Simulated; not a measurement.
# BH (SMILES [BH]): B3LYP/3-21G

What is the vertical electron affinity of BH at B3LYP/3-21G? 

The results are computed with an electronic-structure code.

60 further runs of the same task are left out: 60 set aside as unsound or not needed.

**Experimental background.**

The sharpest test is rotational. For ¹¹BH in its ground state, X¹Σ⁺ (v=0), the J=1–0 transition lies at 708309.211 MHz with hyperfine structure removed, uncertain by 9 kHz [5]. It was measured by millimetre-wave spectroscopy with fluorescence detection, in a supersonic beam made by photodissociating diborane in argon [5]. The frequency is close to 2B₀, not B₀ itself.

The same work gives ground-state ¹¹B constants: a quadrupole coupling eq₀Q of −6.43 ± 0.05 MHz and a nuclear spin-rotation constant of 0.410 ± 0.005 MHz [5]. Both test a calculation to about 1%.

Constants for the excited A¹Π (v=0) state come from fitting six components to the optical R(0) line [5] and are much coarser. The ¹¹B quadrupole couplings are eq₀Q = 30 ± 6 MHz and eq₂Q = −27 ± 6 MHz [5], good only for a rough comparison, and the sign and size of eq₂Q depend on the convention used to define it. The nuclear spin–electron orbital constants are 108 ± 11 MHz for ¹¹B and 36 ± 5 MHz for ¹H [5].

Reference works give a bond length of 1.232 Å [4] or 1.233 Å [6], and a harmonic frequency ωₑ of 2366.9 cm⁻¹ [4]. The latter compares directly with a computed harmonic frequency, not with an observed fundamental.

The compiled thermochemistry is looser. The standard enthalpy of formation of the gas is given as 443 ± 8 kJ/mol [1]; an older figure is 449.61 kJ/mol at 298 K [2, 3], with 446.4 kJ/mol at 0 K [3]. The older 298 K figure falls within the uncertainty of the first, so these values cannot separate methods that differ by a few kJ/mol.

The compiled bond enthalpy at 298 K is 79 ± 1 kcal/mol [7], and the atomization energy is 79.1 kcal/mol [8]. Both are old and appear low, since later work gives about 82 kcal/mol.

Zero-point motion, absent from a static calculation, lowers the dissociation energy by roughly 3 kcal/mol and the rotational frequency by roughly 2%.

Sources

[1] a printed reference work, on thermochemical and electrochemical data tables
[2] a printed reference work, on thermochemical data of aluminium and boron compounds
[3] a printed reference work, on gas-phase heats of formation of small molecules
[4] a printed reference work, on ab initio calculations of small molecule properties
[5] "Vibrational branching ratios and hyperfine structure of $^{11}$BH and its suitability for laser cooling" (2014, arXiv:1404.6174)
[6] a printed reference work, on bond force constants and lengths of diatomic molecules
[7] a printed reference work, on ionic radii and diatomic bond strengths tables
[8] a printed reference work, on bond energies and atomization of binary compounds

The runs below aren't set against these values.

## 1. Starting point

BH: 2 atoms, total charge 0, spin state singlet. SMILES: `[BH]`. The bond length is the measured one.

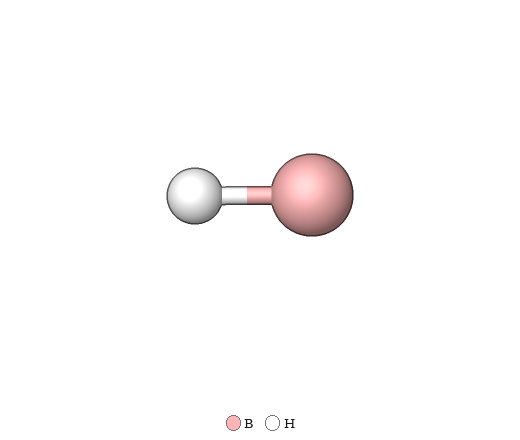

Viewed from a chosen angle; boron pink, hydrogen white.

## 2. A single-point energy at B3LYP/3-21G

File molecule.yaml:

```yaml
crystal:
  periodic: [false, false, false]
  atoms:
    - symbol: B
      position_ang: [0.000000, 0.000000, 0.000000]
    - symbol: H
      position_ang: [0.000000, 0.000000, 1.232400]
basis:
  gaussian:
    orbitals: 3-21G.json
accuracy: high
hamiltonian:
  xc: {name: B3LYP}
```

The basis set 3-21G is read from a file made from the Basis Set Exchange's data (not shown).

Command:

```console
$ dft run molecule.yaml --threads 1 --pin off --max-ram 2610MiB --events-out events.jsonl --progress --plain --runs-dir runs
```

Output:

```text
Warning: RAYON_NUM_THREADS=1 ignored (pool sized by the plan → 1); use --threads N
Functional definition: B3LYP
  name "B3LYP"
  parameter a0 = 0.2
  parameter ax = 0.72
  parameter ac = 0.81
  exchange = (1 - a0 - ax)*slater_x + ax*b88_x + a0*exact_x
  correlation = (1 - ac)*vwn_rpa_c + ac*lyp_c
210 factors; integrals over basis functions are off by at most 2.8e-9 eV
mean field evaluation 1: about -684.1575 eV, gradient 4.6e0 eV
mean field evaluation 2: about -684.2313 eV, gradient 7.3e-1 eV
mean field evaluation 4: about -684.2236 eV, gradient 1.4e-1 eV
mean field evaluation 8: about -684.2237 eV, gradient 4.6e-4 eV
mean field -684.22367750 eV, -25.1447563648 hartree, gradient 6.3e-8 eV, S^2 0.000000; 0 other end points of the search recorded, 0 dependent functions left out
reference -684.22370059 eV, -25.1447572134 hartree; 3, 3 occupied and 8, 8 virtual orbitals, 210 factors
Total energy: -684.22370059 eV, -25.1447572134 hartree
```

It took 0.26 s on 1 thread of Arm Neoverse V1, shared host.

## 3. The doublet anion, same level

File job.yaml:

```yaml
crystal:
  periodic: [false, false, false]
  atoms:
    - {symbol: B, position_ang: [0.000000, 0.000000, 0.000000]}
    - {symbol: H, position_ang: [0.000000, 0.000000, 1.232400]}
basis:
  gaussian:
    orbitals: 3-21G.json
total_charge: -1
magnetization:
  spin_polarized: true
  initial_magnetization: 1
hamiltonian:
  xc: {name: B3LYP}
accuracy: high
```

The basis set 3-21G is read from a file made from the Basis Set Exchange's data (not shown).

Command:

```console
$ dft run job.yaml --threads 1 --pin off --max-ram 2610MiB --events-out events.jsonl --progress --plain --runs-dir runs
```

Output, cut to the lines that bear on the results:

```text
Warning: RAYON_NUM_THREADS=1 ignored (pool sized by the plan → 1); use --threads N
[... 7 set-up lines as earlier in the session ...]
210 factors; integrals over basis functions are off by at most 2.8e-9 eV
mean field evaluation 1: about -683.3296 eV, gradient 3.0e0 eV
mean field evaluation 2: about -683.4324 eV, gradient 9.7e-1 eV
mean field evaluation 4: about -683.4334 eV, gradient 1.8e-1 eV
mean field evaluation 8: about -683.4337 eV, gradient 2.1e-3 eV
mean field evaluation 16: about -683.4337 eV, gradient 1.7e-8 eV
mean field -683.43374654 eV, -25.1157269375 hartree, gradient 1.7e-8 eV, S^2 0.751353; 1 other end points of the search recorded, 0 dependent functions left out
reference -683.43376995 eV, -25.1157277975 hartree; 4, 3 occupied and 7, 8 virtual orbitals, 210 factors
Total energy: -683.43376995 eV, -25.1157277975 hartree
```

It took 0.6 s on 1 thread of Arm Neoverse V1, shared host.

## 4. Summary of results

At B3LYP/3-21G:

| quantity | value |
| --- | --- |
| singlet BH: total energy | -25.14476 Eh |
| doublet anion: total energy | -25.11573 Eh |
| doublet anion: ⟨S²⟩ | 0.751 |
| vertical electron affinity (to the doublet anion) | -0.790 eV |

The anion lies 0.79 eV (76.2 kJ/mol) above the neutral: the electron isn't bound at this level, and such a value depends on the basis. Without diffuse functions anions come out too high.
